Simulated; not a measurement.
# TaGe2: structure and electronic properties, part 2 of 2

This session takes TaGe2 and sets out to find the equilibrium cell.

DFT PBE, scalar-relativistic, plane waves, PAW.

### 3 The relaxation

Contents of input.yaml:

```yaml
crystal:
  lattice:
    - [4.938, 0.0, 0.0]
    - [-2.469, 4.2764334439, 0.0]
    - [0.0, 0.0, 6.73]
  atoms:
    - { symbol: Ta, position: [0.5, 0.0, 0.5] }
    - { symbol: Ta, position: [0.5, 0.5, 0.8333333333] }
    - { symbol: Ta, position: [0.0, 0.5, 0.1666666667] }
    - { symbol: Ge, position: [0.164, 0.328, 0.5] }
    - { symbol: Ge, position: [0.836, 0.164, 0.8333333333] }
    - { symbol: Ge, position: [0.672, 0.836, 0.1666666667] }
    - { symbol: Ge, position: [0.836, 0.672, 0.5] }
    - { symbol: Ge, position: [0.164, 0.836, 0.8333333333] }
    - { symbol: Ge, position: [0.328, 0.164, 0.1666666667] }
basis:
  ecutwfc: 420
kpoints:
  mp_grid: { grid: [9, 9, 6] }
hamiltonian:
  xc: pbe
scf:
  occupations: { method: gaussian, width: 0.1 }
output:
  forces: true
  stress: true
  eigenvalues: true
relax:
  adjacent_minimum: "off"
  f_tol: 0.005
  max_steps: 80
  cell: { stress_tol: 0.05 }
```

The run is started by

```bash
> dft run input.yaml --threads 4 --pin off --max-ram 10240MiB --backend cpu --events-out ev --progress --plain --runs-dir out
```

The program printed:

```text
Warning: RAYON_NUM_THREADS=4 ignored (pool sized by the plan → 4); use --threads N
Engine: dft, x86_64-unknown-linux-gnu
Pseudopotentials: kind: paw
Pseudopotential: Ta, paw, valence charge 13, recommended cutoff 420 eV (normal), Ta.paw
Pseudopotential: Ge, paw, valence charge 14, recommended cutoff 420 eV (normal), Ge.paw
Functional definition: PBE
  parameter kappa = 0.804
  parameter beta = 0.06672455060314922
  exchange = pbe_x(kappa = kappa, mu = beta*pi^2/3)
  correlation = pbe_c(beta = beta)
Crystal: 9 atoms, lattice volume = 142.118 Å³
Basis set: ecut = 420 eV, 2777 PW (Γ), exchange–correlation on 72×72×90 points (8 copies of the dense FFT grid, shifted against one another)
Bands: 74, of which v1, the nominal top of the filled ones, is band 62 counted from 1 (61 counted from 0)
Symmetry: 12 space group operations
Space group: P6222 (ITA 180), of the structure as read, at distance tolerance 5.2e-5 Å
k-points: 48 of 486 (time reversal used)
Non-local potential: Ta, projectors of the file, l = 0: 3, l = 1: 2, l = 2: 2, l = 3: 1
Non-local potential: Ge, projectors of the file, l = 0: 2, l = 1: 2, l = 2: 3, l = 3: 1
PAW form: soft (Blöchl's): semilocal exchange-correlation on the pseudo side does not see the compensation charge
PAW one-centre angular grid: Ta, 590 points (default); XC on 64 Gauss nodes
PAW one-centre angular grid: Ge, 590 points (default); XC on 64 Gauss nodes
Initial density: superposition of atomic densities (neutral atoms: chi_scale 0, normalization atom), corrected by the library's trained network
Initial wavefunctions: pseudopotential atomic-orbital guess
Functional: x = pbe(κ = 0.804, μ = 0.2195149727645171), c = pbe(β = 0.06672455060314922)
SCF iter   1: F=—  HF=-55568.536399 eV  |F-HF|=—  |Δ(HF+E_count)|=         —  Δρ=2.82e-3  dr2=6.81e-3  ethr=1.77e-3  ⟨swp⟩=5.8  Hψ=14493  notcnv=0
preconditioner: auto → Kerker (q_TF=auto, 2.663 Å⁻¹)  [metal: Δε(μ)=0.025 eV  Ē_g=19.605 eV  σ=0.100 eV  W_gap=0.14  n_scr=40 (ndim 8)  ℏωp=31.0 eV  f_vac=0.000  D(μ)=4.53/eV (n_scr^D=34)]
SCF iter   2: F=—  HF=-55568.538735 eV  |F-HF|=—  |Δ(HF+E_count)|=   2.34e-3  Δρ=1.67e-3  dr2=2.55e-3  ethr=5.54e-6  ⟨swp⟩=2.0  Hψ=4506  notcnv=0  defer=1
SCF iter   3: F=—  HF=-55568.539831 eV  |F-HF|=—  |Δ(HF+E_count)|=   1.10e-3  Δρ=1.85e-4  dr2=6.74e-5  ethr=2.08e-6  ⟨swp⟩=2.0  Hψ=4206  notcnv=0  defer=1
SCF iter   4: F=—  HF=-55568.539807 eV  |F-HF|=—  |Δ(HF+E_count)|=   2.41e-5  Δρ=6.65e-5  dr2=5.84e-6  ethr=5.48e-8  ⟨swp⟩=2.0  Hψ=5647  notcnv=0  defer=1
SCF iter   5: F=—  HF=-55568.539804 eV  |F-HF|=—  |Δ(HF+E_count)|=   3.15e-6  Δρ=3.13e-5  dr2=8.34e-7  ethr=4.75e-9  ⟨swp⟩=2.0  Hψ=5642  notcnv=0  defer=1
SCF iter   6: F=-55568.539804 eV  HF=-55568.539804 eV  |F-HF|=1.90e-8  |Δ(HF+E_count)|=   1.30e-7  Δρ=8.43e-6  dr2=9.89e-8  ethr=8.13e-11  ⟨swp⟩=6.3  Hψ=15236  notcnv=0
SCF 1 converged in 6 iterations: F = -55568.539804 eV  dr2 = 9.89e-8
relax step   1: F+E_penalty+E_count = -55568.53980386 eV  Δ(F+E_penalty+E_count) = +0.000e0 eV  max|allowed force component| = 1.383e-2 eV/Å  Δτ_max = 0.0000 Å  P = +6.204 GPa  Ω = 142.118 Å³  (6 SCF iters, dr2 threshold 1.00e-7 eV, accepted)
Crystal: 9 atoms, lattice volume = 154.034 Å³
Basis set: ecut = 420 eV, 3029 PW (Γ), exchange–correlation on 72×72×90 points (8 copies of the dense FFT grid, shifted against one another)
Initial density: handed on by an earlier stage of this run
Initial wavefunctions: those handed on with the density
iter 1 solved again at ethr=1.68e-4 eV; its pass at ethr=3.10e-3 eV (dr2=2.07e-1 eV) is discarded
SCF iter   1: F=—  HF=-55568.554821 eV  |F-HF|=—  |Δ(HF+E_count)|=         —  Δρ=7.19e-3  dr2=2.01e-1  ethr=1.68e-4  ⟨swp⟩=1.0  Hψ=16076  notcnv=0
preconditioner: auto → Kerker (q_TF=auto, 2.628 Å⁻¹)  [metal: Δε(μ)=0.006 eV  Ē_g=19.379 eV  σ=0.100 eV  W_gap=0.03  n_scr=40 (ndim 8)  ℏωp=29.8 eV  f_vac=0.000  D(μ)=4.24/eV (n_scr^D=22)]
SCF iter   2: F=—  HF=-55568.526636 eV  |F-HF|=—  |Δ(HF+E_count)|=   2.82e-2  Δρ=4.02e-3  dr2=6.38e-2  ethr=1.64e-4  ⟨swp⟩=1.8  Hψ=3662  notcnv=0
SCF iter   3: F=—  HF=-55568.513473 eV  |F-HF|=—  |Δ(HF+E_count)|=   1.32e-2  Δρ=9.32e-4  dr2=1.59e-3  ethr=5.18e-5  ⟨swp⟩=2.0  Hψ=4188  notcnv=0
SCF iter   4: F=—  HF=-55568.512578 eV  |F-HF|=—  |Δ(HF+E_count)|=   8.95e-4  Δρ=3.32e-4  dr2=1.94e-4  ethr=1.29e-6  ⟨swp⟩=2.0  Hψ=5930  notcnv=0
SCF iter   5: F=—  HF=-55568.512547 eV  |F-HF|=—  |Δ(HF+E_count)|=   3.06e-5  Δρ=7.10e-5  dr2=1.01e-5  ethr=1.58e-7  ⟨swp⟩=3.0  Hψ=6651  notcnv=0
SCF iter   6: F=-55568.512546 eV  HF=-55568.512546 eV  |F-HF|=8.94e-8  |Δ(HF+E_count)|=   1.17e-6  Δρ=1.59e-5  dr2=4.63e-7  ethr=7.32e-10  ⟨swp⟩=6.3  Hψ=13438  notcnv=0
SCF 2 converged in 6 iterations: F = -55568.512546 eV  dr2 = 4.63e-7
relax step   2: F+E_penalty+E_count = -55568.51254583 eV  Δ(F+E_penalty+E_count) = +2.726e-2 eV  max|allowed force component| = 1.582e-1 eV/Å  Δτ_max = 0.0093 Å  P = -5.673 GPa  Ω = 154.034 Å³  energy of the carried Pulay correction = -3.722e-3 eV  (6 SCF iters, dr2 threshold 9.00e-7 eV, rejected (line search))
Crystal: 9 atoms, lattice volume = 148.080 Å³
Basis set: ecut = 420 eV, 2885 PW (Γ), exchange–correlation on 72×72×90 points (8 copies of the dense FFT grid, shifted against one another)
iter 1 solved again at ethr=3.35e-5 eV; its pass at ethr=3.10e-3 eV (dr2=4.12e-2 eV) is discarded
SCF iter   1: F=—  HF=-55568.648775 eV  |F-HF|=—  |Δ(HF+E_count)|=         —  Δρ=3.49e-3  dr2=4.13e-2  ethr=3.35e-5  ⟨swp⟩=1.0  Hψ=17824  notcnv=0
preconditioner: auto → Kerker (q_TF=auto, 2.645 Å⁻¹)  [metal: Δε(μ)=0.026 eV  Ē_g=19.324 eV  σ=0.100 eV  W_gap=0.14  n_scr=40 (ndim 8)  ℏωp=30.4 eV  f_vac=0.000  D(μ)=4.57/eV (n_scr^D=34)]
SCF iter   2: F=—  HF=-55568.642861 eV  |F-HF|=—  |Δ(HF+E_count)|=   5.91e-3  Δρ=1.95e-3  dr2=1.31e-2  ethr=3.35e-5  ⟨swp⟩=1.8  Hψ=3652  notcnv=0
SCF iter   3: F=—  HF=-55568.639992 eV  |F-HF|=—  |Δ(HF+E_count)|=   2.87e-3  Δρ=4.33e-4  dr2=3.73e-4  ethr=1.07e-5  ⟨swp⟩=2.0  Hψ=4180  notcnv=0
SCF iter   4: F=—  HF=-55568.639800 eV  |F-HF|=—  |Δ(HF+E_count)|=   1.92e-4  Δρ=1.46e-4  dr2=3.76e-5  ethr=3.04e-7  ⟨swp⟩=2.0  Hψ=5931  notcnv=0
SCF iter   5: F=—  HF=-55568.639798 eV  |F-HF|=—  |Δ(HF+E_count)|=   2.53e-6  Δρ=3.49e-5  dr2=2.21e-6  ethr=3.06e-8  ⟨swp⟩=3.0  Hψ=6730  notcnv=0
SCF iter   6: F=—  HF=-55568.639802 eV  |F-HF|=—  |Δ(HF+E_count)|=   4.12e-6  Δρ=7.81e-6  dr2=1.19e-7  ethr=1.80e-9  ⟨swp⟩=2.0  Hψ=4384  notcnv=0
SCF iter   7: F=—  HF=-55568.639802 eV  |F-HF|=—  |Δ(HF+E_count)|=   5.43e-9  Δρ=1.53e-6  dr2=3.49e-9  ethr=9.69e-11  ⟨swp⟩=2.0  Hψ=4483  notcnv=0
SCF iter   8: F=-55568.639802 eV  HF=-55568.639802 eV  |F-HF|=1.46e-11  |Δ(HF+E_count)|=  3.20e-10  Δρ=2.29e-7  dr2=5.03e-11  ethr=1.00e-12  ⟨swp⟩=3.3  Hψ=15560  notcnv=0
the search or the solves at the SCF's close seem to have found levels that the self-consistency loop had missed (the run counts 1). By its estimate they hold under 1e-12 electrons; where the run keeps them, the occupations were computed again with them
SCF 3 converged in 8 iterations: F = -55568.639802 eV  dr2 = 5.03e-11
relax step   3: F+E_penalty+E_count = -55568.63980173 eV  Δ(F+E_penalty+E_count) = -1.000e-1 eV  max|allowed force component| = 1.592e-4 eV/Å  Δτ_max = 0.0022 Å  P = -0.423 GPa  Ω = 148.080 Å³  energy of the carried Pulay correction = -1.900e-3 eV  (8 SCF iters, accepted)
[... 12 lines left out ...]
relax step   4: F+E_penalty+E_count = -55568.64054391 eV  Δ(F+E_penalty+E_count) = -7.422e-4 eV  max|allowed force component| = 1.051e-3 eV/Å  Δτ_max = 0.0001 Å  P = -0.027 GPa  Ω = 147.671 Å³  energy of the carried Pulay correction = -1.772e-3 eV  (6 SCF iters, dr2 threshold 5.39e-7 eV, accepted)
Basis set: ecut = 420 eV, 2885 PW (Γ), exchange–correlation on 72×72×96 points (8 copies of the dense FFT grid, shifted against one another)
Initial wavefunctions: pseudopotential atomic-orbital guess (no wavefunctions were taken with the density)
iter 1 solved again at ethr=4.56e-8 eV; its pass at ethr=3.10e-3 eV (dr2=5.61e-5 eV) is discarded
SCF iter   1: F=—  HF=-55568.636547 eV  |F-HF|=—  |Δ(HF+E_count)|=         —  Δρ=1.22e-3  dr2=4.64e-5  ethr=4.56e-8  ⟨swp⟩=3.0  Hψ=22366  notcnv=0
preconditioner: auto → Kerker (q_TF=auto, 2.646 Å⁻¹)  [metal: Δε(μ)=0.027 eV  Ē_g=19.416 eV  σ=0.100 eV  W_gap=0.15  n_scr=40 (ndim 8)  ℏωp=30.4 eV  f_vac=0.000  D(μ)=4.50/eV (n_scr^D=22)]
SCF iter   2: F=—  HF=-55568.640992 eV  |F-HF|=—  |Δ(HF+E_count)|=   4.45e-3  Δρ=6.21e-4  dr2=1.21e-5  ethr=3.77e-8  ⟨swp⟩=1.0  Hψ=3552  notcnv=0
SCF iter   3: F=—  HF=-55568.642481 eV  |F-HF|=—  |Δ(HF+E_count)|=   1.49e-3  Δρ=1.26e-5  dr2=5.02e-8  ethr=9.86e-9  ⟨swp⟩=1.0  Hψ=3552  notcnv=0
SCF iter   4: F=—  HF=-55568.642492 eV  |F-HF|=—  |Δ(HF+E_count)|=   1.11e-5  Δρ=2.40e-6  dr2=3.82e-9  ethr=4.08e-11  ⟨swp⟩=2.0  Hψ=5935  notcnv=0
SCF iter   5: F=—  HF=-55568.642492 eV  |F-HF|=—  |Δ(HF+E_count)|=   1.06e-9  Δρ=9.18e-7  dr2=6.09e-10  ethr=3.11e-12  ⟨swp⟩=2.0  Hψ=4935  notcnv=0
SCF iter   6: F=-55568.642492 eV  HF=-55568.642492 eV  |F-HF|=7.28e-12  |Δ(HF+E_count)|=  2.55e-10  Δρ=8.23e-8  dr2=6.20e-12  ethr=1.00e-12  ⟨swp⟩=2.5  Hψ=12658  notcnv=0
SCF 5 converged in 6 iterations: F = -55568.642492 eV  dr2 = 6.20e-12
relax step   5: F+E_penalty+E_count = -55568.64249199 eV  Δ(F+E_penalty+E_count) = -1.948e-3 eV  max|allowed force component| = 1.025e-3 eV/Å  Δτ_max = 0.0000 Å  P = -0.017 GPa  Ω = 147.671 Å³  stress off target by 2.50e-2 GPa  SCF on the basis re-selected at this cell (its energy is not comparable with the rows above)  (6 SCF iters)
basis re-selected at this cell: Δ(F+E_penalty+E_count) = -1.948e-3 eV, ΔP = +0.010 GPa vs the last step (what re-selecting the basis moved, of the pressure what is left beyond the Pulay correction that the steps carried, after the strain that the cell walked since its last selection, with what the two solves' SCF thresholds leave and, on support functions, any second-order correction that the steps lacked; it is no measure of the basis error at this ecutwfc). The dense FFT grid was sized anew with the basis: this SCF ran on 36×36×48 points, the steps before it on 36×36×45, so part of this shift can come from that change (see relax.cell in the input reference). This SCF's stress stands 2.50e-2 GPa from its target on what of the cell is left free (relax.cell.stress_tol is 5.00e-2 GPa) and its largest allowed force component is 1.03e-3 eV/Å (relax.f_tol is 5.00e-3 eV/Å): within both
SCF converged after 6 iterations
Free energy (F): -55568.642492 eV
Harris-Foulkes:  -55568.642492 eV  (|F-HF|=7.28e-12)
Internal energy: -55568.620011 eV  (E = F + TS)
E sigma→0 (E₀):  -55568.631251 eV
Entropy (-TS):   -0.022481 eV (-2.498 meV/atom)
Fermi energy:    16.095721 eV
--- Per-component energies (eV) ---
  E_band       = -726.536673
  E_kinetic    = 1774.000531
  E_local      = -13650.273044  (includes V_loc(G=0)·N_el)
  E_nonlocal   = 2553.930573
  E_hartree    = 5910.106634
  E_xc         = -1114.717086
  E_vxc        = -1008.173944  (∫ρ·V_xc dr)
  E_paw        = -37309.061876  (= ΣΔE_a)
  E_vpaw       = -2216.236220  (= ΣTr[D̂ρ^β])
  E_aug_tail   = 0.002276  (compensation charges beyond the density's cutoff)
  E_ewald      = -13732.608019
  E_smearing   = -0.022481  (= −TS)
  E_closure    = -0.000000  (closes the sum)
  Σ components = -55568.642492   (vs F -55568.642492, Δ=0.00e0)
--- Forces (eV/Å), atoms counted from 1 ---
  atom   1  Ta    -0.00000000    -0.00000000     0.00000000
  atom   2  Ta     0.00000000     0.00000000    -0.00000000
  atom   3  Ta     0.00000000     0.00000000     0.00000000
  atom   4  Ge    -0.00000000    -0.00102519    -0.00000000
  atom   5  Ge     0.00088784    -0.00051259     0.00000000
  atom   6  Ge     0.00088784     0.00051259    -0.00000000
  atom   7  Ge     0.00000000     0.00102519     0.00000000
  atom   8  Ge    -0.00088784     0.00051259    -0.00000000
  atom   9  Ge    -0.00088784    -0.00051259     0.00000000
  max |Σ_I F_I| component: 7.45e-17 eV/Å
--- Stress (GPa, compression-positive) ---
       -0.024978      -0.000000      -0.000000
        0.000000      -0.024978      -0.000000
       -0.000000      -0.000000       0.000325
  P = ⅓ Tr σ = -0.0165 GPa (-0.165 kbar)
--- Band table (eV; the first three rows and the last of 48) ---
  k-point 0: bands = ["-52.1137", "-52.1054", "-52.1054", "-18.7109", "-18.7109", "-18.6996", "-18.6558", "-18.6558", "-18.6078", "-18.5926", "-18.5881", "-18.5881", "-8.7086", "-8.6479", "-8.6479", "-8.6318", "-8.6318", "-8.5915", "-8.5873", "-8.5873", "-8.5829", "-8.5769", "-8.5752", "-8.5726", "-8.5726", "-8.5685", "-8.5685", "-8.5554", "-8.5554", "-8.5409", "-8.5277", "-8.5277", "-8.5276", "-8.5276", "-8.5257", "-8.5030", "-8.5019", "-8.4973", "-8.4973", "-8.4961", "-8.4961", "-8.4595", "2.6492", "5.7526", "5.7526", "8.9883", "8.9883", "10.1399", "10.3720", "10.6157", "10.6157", "12.5243", "12.5243", "12.6913", "13.6790", "13.6790", "13.7779", "13.8235", "13.8235", "13.9656", "13.9656", "14.5357", "16.9933", "18.4127", "18.6257", "18.6257", "19.1063", "19.1875", "19.5248", "19.5248", "19.7358", "19.7358", "19.9293", "20.3143"]
  k-point 1: bands = ["-52.1134", "-52.1072", "-52.1040", "-18.7263", "-18.6965", "-18.6910", "-18.6572", "-18.6569", "-18.6125", "-18.5981", "-18.5940", "-18.5774", "-8.7028", "-8.6520", "-8.6497", "-8.6405", "-8.6151", "-8.6005", "-8.5955", "-8.5940", "-8.5872", "-8.5745", "-8.5739", "-8.5716", "-8.5705", "-8.5647", "-8.5625", "-8.5586", "-8.5477", "-8.5399", "-8.5374", "-8.5294", "-8.5254", "-8.5252", "-8.5115", "-8.5041", "-8.5030", "-8.5021", "-8.4993", "-8.4957", "-8.4929", "-8.4632", "2.7503", "4.9308", "6.5665", "8.7397", "9.2924", "10.2311", "10.3116", "10.5011", "10.9641", "11.6084", "12.4164", "12.4253", "13.5571", "13.7932", "13.8222", "13.9764", "14.0741", "14.1268", "14.4717", "14.5797", "17.2324", "18.2032", "18.6379", "18.6625", "19.2184", "19.3251", "19.3315", "19.3737", "19.4393", "19.8263", "19.9138", "19.9603"]
  k-point 2: bands = ["-52.1124", "-52.1091", "-52.1030", "-18.7359", "-18.6879", "-18.6682", "-18.6641", "-18.6582", "-18.6258", "-18.6028", "-18.5976", "-18.5697", "-8.6862", "-8.6625", "-8.6518", "-8.6397", "-8.6153", "-8.6080", "-8.6072", "-8.6009", "-8.5970", "-8.5715", "-8.5685", "-8.5674", "-8.5644", "-8.5638", "-8.5599", "-8.5561", "-8.5432", "-8.5389", "-8.5302", "-8.5299", "-8.5244", "-8.5232", "-8.5100", "-8.5082", "-8.5030", "-8.5023", "-8.4989", "-8.4960", "-8.4895", "-8.4726", "3.0490", "4.1718", "7.2694", "8.5781", "9.6109", "10.1464", "10.4884", "10.5222", "10.6405", "11.7451", "11.7895", "11.8715", "13.5481", "13.7676", "13.9042", "14.0707", "14.1080", "14.2539", "14.3411", "15.9730", "17.4960", "17.9953", "18.6422", "18.7123", "18.8349", "19.1731", "19.2520", "19.4762", "19.8045", "19.8105", "19.8592", "19.9042"]
  k-point 47: bands = ["-52.1109", "-52.1068", "-52.1068", "-18.7284", "-18.7180", "-18.7180", "-18.6404", "-18.6404", "-18.6101", "-18.5897", "-18.5897", "-18.5850", "-8.6872", "-8.6590", "-8.6590", "-8.6500", "-8.6500", "-8.6217", "-8.6210", "-8.5888", "-8.5888", "-8.5842", "-8.5842", "-8.5789", "-8.5676", "-8.5586", "-8.5586", "-8.5582", "-8.5403", "-8.5403", "-8.5224", "-8.5224", "-8.5082", "-8.5058", "-8.5041", "-8.5041", "-8.5002", "-8.5002", "-8.4943", "-8.4914", "-8.4914", "-8.4665", "5.4233", "5.4233", "5.5719", "6.6449", "6.6449", "7.9699", "11.2539", "11.4072", "11.4072", "11.4356", "13.4164", "13.4164", "13.5183", "13.5183", "13.5418", "13.8481", "15.3630", "15.3630", "16.0316", "16.0316", "16.9356", "17.9229", "17.9229", "17.9784", "18.4870", "18.4870", "18.9172", "18.9172", "18.9756", "19.2634", "19.6829", "20.3595"]
--- Relaxed structure (4 steps of the walk, 3 accepted, 1 SCFs on fresh bases) ---
  F+E_penalty+E_count = -55568.64249199 eV   max|allowed force component| = 1.025e-3 eV/Å   (the final SCF, on the basis selected at the relaxed cell)
  cell:  # Å, volume = 147.6708 Å³
    - [5.007866263612143, 9.719434785612499e-34, 7.289576089209375e-34]
    - [-2.5039331318060714, 4.336939403043175, 1.9333818728607824e-18]
    - [1.0762876536452012e-33, 3.0426429348344275e-18, 6.7992134192131815]
  atoms:
    - { symbol: Ta, position: [0.5, -7.042487018355583e-22, 0.5000000000000001] }
    - { symbol: Ta, position: [0.5, 0.5, 0.8333333333333336] }
    - { symbol: Ta, position: [-5.846371238780828e-20, 0.5, 0.1666666666666667] }
    - { symbol: Ge, position: [0.16423766034988455, 0.3284753206997691, 0.5000000000000001] }
    - { symbol: Ge, position: [0.8357623396501155, 0.16423766034988455, 0.8333333333333336] }
    - { symbol: Ge, position: [0.6715246793002309, 0.8357623396501154, 0.1666666666666667] }
    - { symbol: Ge, position: [0.8357623396501155, 0.6715246793002309, 0.5000000000000001] }
    - { symbol: Ge, position: [0.16423766034988446, 0.8357623396501154, 0.8333333333333336] }
    - { symbol: Ge, position: [0.3284753206997691, 0.16423766034988455, 0.1666666666666667] }
```

It took 2.6 min on 4 threads of AMD EPYC (Zen 3), shared host; peak memory 0.83 GiB.

The steps of the relaxation:

| step | E - E(step 1) (eV/cell) | largest force component (eV/Å) | pressure (GPa) | volume (Å³) |
| --- | --- | --- | --- | --- |
| 1 | 0.0000 | 0.0138 | 6.20 | 142.12 |
| 2 | 0.0273 | 0.1582 | -5.67 | 154.03 |
| 3 | -0.1000 | 0.0002 | -0.42 | 148.08 |
| 4 | -0.1007 | 0.0011 | -0.03 | 147.67 |
| 5 | -0.1027 | 0.0010 | -0.02 | 147.67 |

Step 1 is the start. Step 5 repeats the geometry before it on a plane-wave basis chosen anew for that cell, so its energy need not be comparable with the rows above. Step 2 was tried and not accepted.

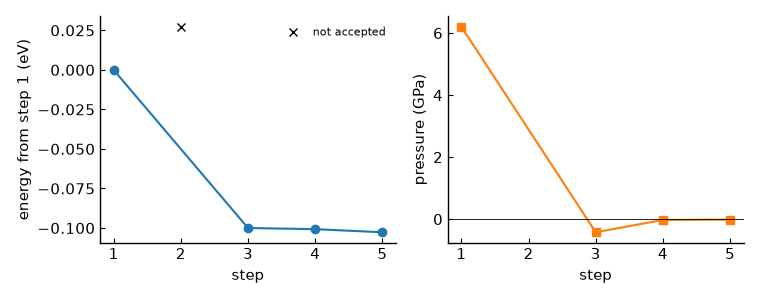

Energy and pressure along the relaxation.

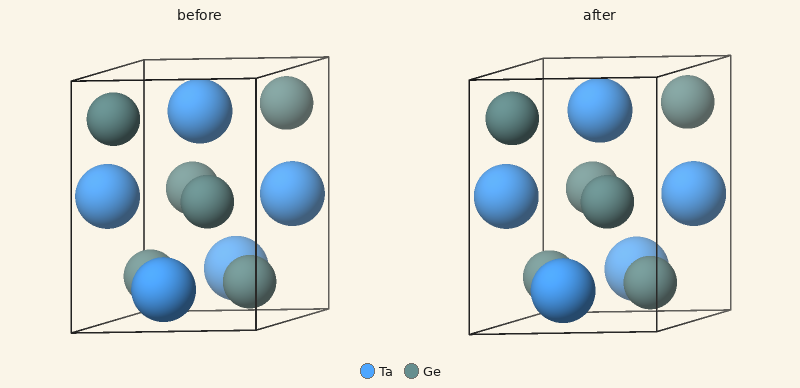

Before and after, at one scale. The change is too small to see at this scale.

|  | before | after | change |
| --- | --- | --- | --- |
| a (Å) | 4.938 | 5.008 | +1.4 % |
| b (Å) | 4.938 | 5.008 | +1.4 % |
| c (Å) | 6.730 | 6.799 | +1.0 % |
| volume (Å³/atom) | 15.79 | 16.41 | +3.9 % |
| shortest distance (Å) | 2.646 | 2.677 | +1.2 % |
| space group (0.01 Å) | P6_222 | P6_222 | same |

The run keeps the 12 symmetry operations of the start, so it could not have lowered the symmetry.

### 4 Results

This closing draws on all 2 parts. Changes of volume or cell count from the first structure of part 1.

| quantity | value |
| --- | --- |
| relaxed cell | a = 5.008 Å, b = 5.008 Å, c = 6.799 Å, α = 90.00°, β = 90.00°, γ = 120.00° |
| space group (0.01 Å) | P6_222 (No. 180) |
| volume | 16.41 Å³/atom |
| formation energy (elements from runs with the same settings, not shown) | -0.22 eV/atom |

**Reading.** The relaxed volume is 3.9 % larger than at the start. PBE usually gives cells somewhat too large. Measured lattice constant a of TaGe2: 4.95 Å (a printed reference work, monograph). This calculation gives 5.008 Å (+1.2 %). Against the measured lattice constant c of TaGe2, 6.74 Å (a printed reference work, monograph), the calculated 6.799 Å is off by +0.9 %. That is the cell relaxed with PBE, without thermal expansion or zero-point motion. Spin-orbit coupling is left out for Ta.
